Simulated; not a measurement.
# PbS (Fm-3m): relaxations under a series of pressures

How does PbS (Fm-3m) give way under pressure? Wanted for PbS (Fm-3m): relaxations under a series of pressures.

The COD entry's cell or inner coordinates are ideal or old and differ from later refinements, so a difference from it is no clean test against experiment.

Computed with an electronic-structure code, driven from Python. Level of theory: DFT PBE, plane waves, PAW.

**The experiment to reproduce.**

A printed reference work, textbook reports, for a bulk crystal of PbS at 300 K: lattice constant a 5.9362 Å.

How close the calculation comes is told below.

### Step 1. The system

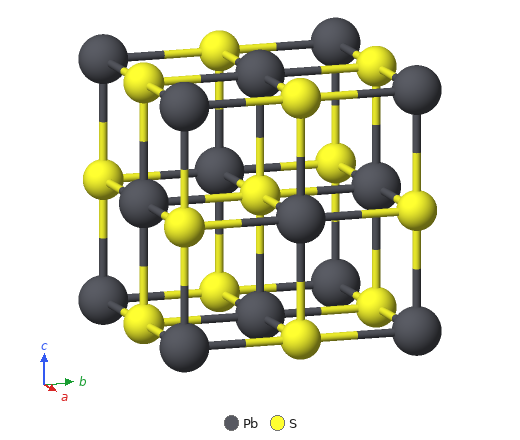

The starting structure, viewed slightly off an axis; lead dark grey, sulfur yellow. The cell is the conventional one. Atoms on cell faces are repeated.

No structure file is read: the coordinates are typed or built in the script.

### Step 2. Script

compress.py

```python
# -*- coding: utf-8 -*-
import argparse
import warnings

import dft as az
from ase import Atoms
import numpy as np

parser = argparse.ArgumentParser(description='Volume and enthalpy of PbS against pressure.')
parser.add_argument('--xc', required=True, help='exchange-correlation functional')
parser.add_argument('--kgrid', type=int, nargs=3, default=[6, 6, 6], help='k-point sampling')
parser.add_argument('--filling', required=True, help='how the bands are filled')
args = parser.parse_args()

def edges_and_angles(cell):
    cell = np.asarray(cell)
    a, b, c = np.linalg.norm(cell, axis=1)
    cosines = cell[1] @ cell[2] / (b * c), cell[0] @ cell[2] / (a * c), cell[0] @ cell[1] / (a * b)
    return (a, b, c, *np.degrees(np.arccos(cosines)))


def main():
    warnings.simplefilter('ignore', az.DeckWarning)

    atoms = Atoms(
        ['Pb', 'S'],
        scaled_positions=[
            (0.0, 0.0, 0.0),
            (0.5, 0.5, 0.5),
        ],
        cell=[
            (0.0, 2.96575, 2.96575),
            (2.96575, 0.0, 2.96575),
            (2.96575, 2.96575, 0.0),
        ],
        pbc=True,
    )
    structure = az.Crystal.from_ase(atoms)

    base = (
        structure.calculation()
        .functional(args.xc)
        .kpoints(*args.kgrid)
        .pseudopotentials('paw')
        .occupations(args.filling)
    )

    rows = []
    for pressure in [0, 5, 10, 20]:
        res = base.relax(cell=True, pressure=pressure, force_tolerance=0.01, max_steps=100).run()
        cell = res.lattice.cell_ang
        n_atoms = len(res.lattice.sites)
        volume = abs(np.linalg.det(cell)) / n_atoms
        enthalpy = res.report['free_energy_ev'] / n_atoms + pressure * volume / 160.21766
        rows.append((pressure, volume, enthalpy, *edges_and_angles(cell)))
        print(f'{pressure} GPa done: {volume:.4f} A^3/atom')

    print(' P (GPa)  V (A^3/atom)  H (eV/atom)     a       b       c')
    for row in rows:
        print('{:8.1f} {:12.4f} {:14.5f} {:7.4f} {:7.4f} {:7.4f}'.format(*row[:6]))
    p, v = np.array([row[0] for row in rows], float), np.array([row[1] for row in rows])
    print('mean bulk modulus between rows (GPa):', np.round(-np.diff(p) / np.diff(np.log(v)), 1))


if __name__ == '__main__':
    main()
```

### Step 3. What the engine is handed

The package turns the script's settings into the engine's input (first run):

```yaml
crystal:
  lattice:
    - [0.0, 2.96575, 2.96575]
    - [2.96575, 0.0, 2.96575]
    - [2.96575, 2.96575, 0.0]
  atoms:
    - { symbol: Pb, position: [0.0, 0.0, 0.0] }
    - { symbol: S, position: [0.5, 0.5, 0.5] }
kpoints:
  mp_grid:
    grid: [6, 6, 6]
hamiltonian:
  xc: pbe
  pseudopotentials:
    kind: paw
scf:
  occupations:
    method: fixed
relax:
  f_tol: 0.01
  max_steps: 100
  cell:
    p_target: 0.0
```

### Step 4. The run

Launch:

```sh
> python compress.py --xc pbe --filling Fixed
```

The log of the run:

```text
0 GPa done: 27.1068 A^3/atom
5 GPa done: 25.0353 A^3/atom
10 GPa done: 23.4187 A^3/atom
20 GPa done: 21.3745 A^3/atom
 P (GPa)  V (A^3/atom)  H (eV/atom)     a       b       c
     0.0      27.1068    -6404.78641  4.2482  4.2482  4.2482
     5.0      25.0353    -6403.97503  4.1371  4.1371  4.1371
    10.0      23.4187    -6403.21953  4.0461  4.0461  4.0461
    20.0      21.3745    -6401.82646  3.9248  3.9248  3.9248
mean bulk modulus between rows (GPa): [ 62.9  74.9 109.5]
```

Wall time 9 s (1 thread of Intel Xeon Platinum 8559C (Emerald Rapids), shared host); peak memory 0.42 GiB.

Lines on the test bed's own set-up are left out of the output.

A comment line of the script is reworded here; the code is as run.

### Step 5. The runs side by side

From the records of these 4 runs:

```csv
run,pressure asked (GPa),energy from run 1 (meV/atom),final volume (Å³/atom),pressure (GPa),gap on the mesh (eV),SCF cycles in all,CPU time (s)
1,0,0.00,27.11,0.00,0.49,26,2
2,5,30.09,25.04,4.99,0.20,24,1.9
3,10,105.21,23.42,9.95,0.10,28,1.9
4,20,291.77,21.37,19.99,0.61,31,2.3
```

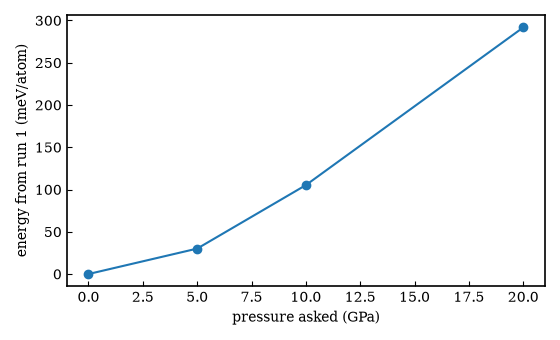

Energy against pressure asked; lines join the points.

### Step 6. Path of the relaxation of run 1

The steps of the relaxation:

| step | energy from step 1 (eV/cell) | largest force component (eV/Å) | pressure (GPa) | volume (Å³) |
| --- | --- | --- | --- | --- |
| 1 | 0.0000 | 0.0000 | 2.21 | 52.17 |
| 2 | -0.0092 | 0.0000 | -1.09 | 55.40 |
| 3 | -0.0134 | 0.0000 | -0.07 | 54.29 |
| 4 | -0.0134 | 0.0000 | 0.00 | 54.21 |
| 5 | -0.0136 | 0.0000 | 0.00 | 54.21 |

Step 1 is the start. Step 5 repeats the geometry before it on a plane-wave basis chosen anew for that cell, so its energy need not be comparable with the rows above.

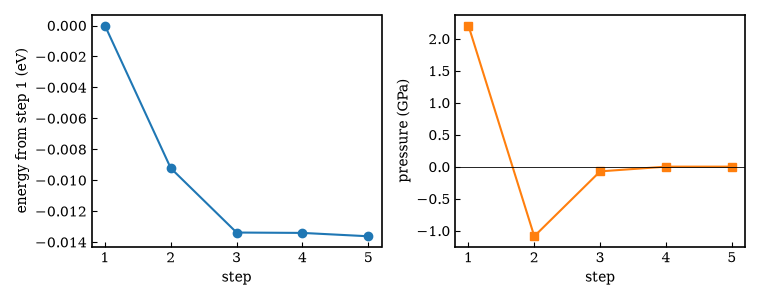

Energy and pressure along the relaxation.

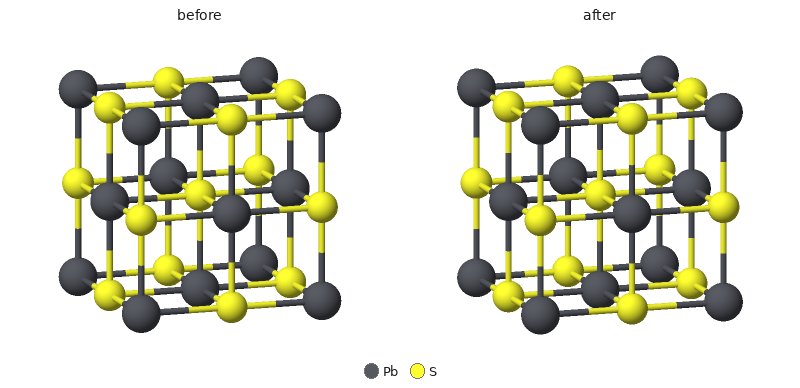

Before and after, at one scale. The change is too small to see at this scale.

Lengths and angles in the start's conventional setting:

«Before» is this run's own start.

|  | before | after | change |
| --- | --- | --- | --- |
| a (Å) | 5.931 | 6.008 | +1.3 % |
| b (Å) | 5.931 | 6.008 | +1.3 % |
| c (Å) | 5.931 | 6.008 | +1.3 % |
| volume (Å³/atom) | 26.09 | 27.11 | +3.9 % |
| shortest distance (Å) | 2.966 | 3.004 | +1.3 % |
| space group (0.01 Å) | Fm-3m | Fm-3m | same |

The run keeps the 48 symmetry operations of the start, so it could not have lowered the symmetry.

### Step 7. The relaxation of run 4, step by step

Relaxation path:

| step | energy from step 1 (eV/cell) | largest force component (eV/Å) | pressure (GPa) | volume (Å³) |
| --- | --- | --- | --- | --- |
| 1 | 0.0000 | 0.0000 | 2.21 | 52.17 |
| 2 | 0.3379 | 0.0000 | 14.10 | 44.94 |
| 3 | 0.6603 | 0.0000 | 22.16 | 42.05 |
| 4 | 0.5638 | 0.0000 | 19.87 | 42.79 |
| 5 | 0.5691 | 0.0000 | 20.00 | 42.75 |
| 6 | 0.5699 | 0.0000 | 19.99 | 42.75 |

Step 1 is the start. Step 6 repeats the geometry before it on a plane-wave basis chosen anew for that cell, so its energy need not be comparable with the rows above.

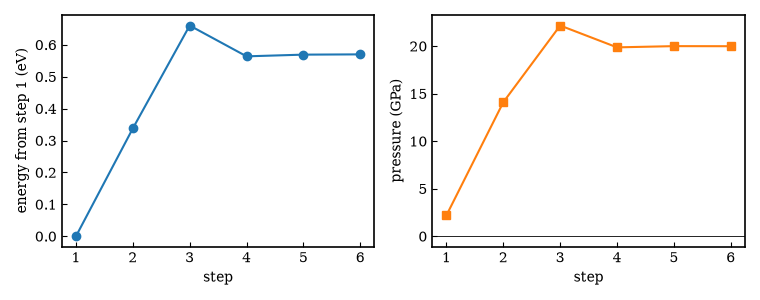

Energy and pressure along the relaxation.

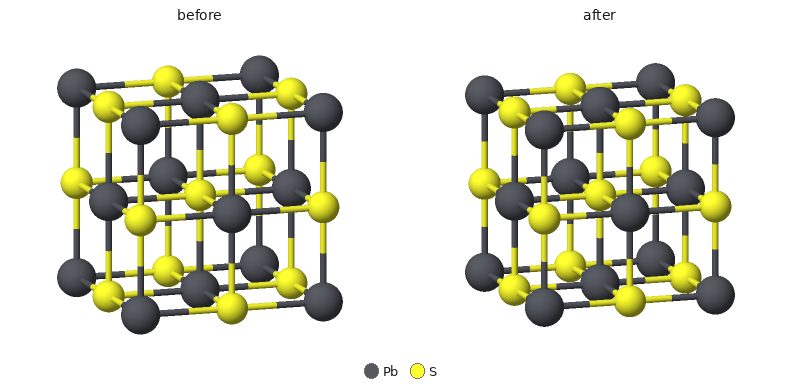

Before and after, at one scale.

Lengths and angles in the start's conventional setting:

«Before» is this run's own start.

|  | before | after | change |
| --- | --- | --- | --- |
| a (Å) | 5.931 | 5.550 | -6.4 % |
| b (Å) | 5.931 | 5.550 | -6.4 % |
| c (Å) | 5.931 | 5.550 | -6.4 % |
| volume (Å³/atom) | 26.09 | 21.37 | -18.1 % |
| shortest distance (Å) | 2.966 | 2.775 | -6.4 % |
| space group (0.01 Å) | Fm-3m | Fm-3m | same |

Forces and stress were held to the start's 48 operations: a distortion of lower symmetry was not tested.

Under a set pressure the enthalpy E + pV is minimised, so E itself may rise.

### Step 8. Results

```
                                   quantity              value
bulk modulus between neighbouring pressures  62.9 to 109.5 GPa
                              runs compared                  4
                            range of energy    291.77 meV/atom
```

In words: The crystal stiffens as it is compressed. The volume falls from 27.11 Å³ an atom at 0 GPa to 21.37 at 20 GPa, by 21.1 %. Between 0 and 5 GPa, -V dP/dV is about 63 GPa, a mean over that step. A measured lattice constant a of PbS is 5.9362 Å (300 K; a printed reference work, textbook); the calculated 6.008 Å misses it by +1.2 %. That is the cell relaxed with PBE, without thermal expansion or zero-point motion. In run 1, over 3 moves the cell grew by 3.9 % in volume, and the space group stayed Fm-3m. In run 4, the volume shrank by 18.1 % over 4 moves under the 20 GPa asked, and the space group stayed Fm-3m. At a fixed pressure a relaxation lowers the enthalpy F + PV, while F alone can rise. Of the deposited cell: the entry's cell lengths or inner coordinates differ somewhat from later room-temperature determinations. Spin-orbit coupling, which matters for elements this heavy, is left out. Symmetry holds the cell in this phase, so another phase that may be stable under pressure is not reached.
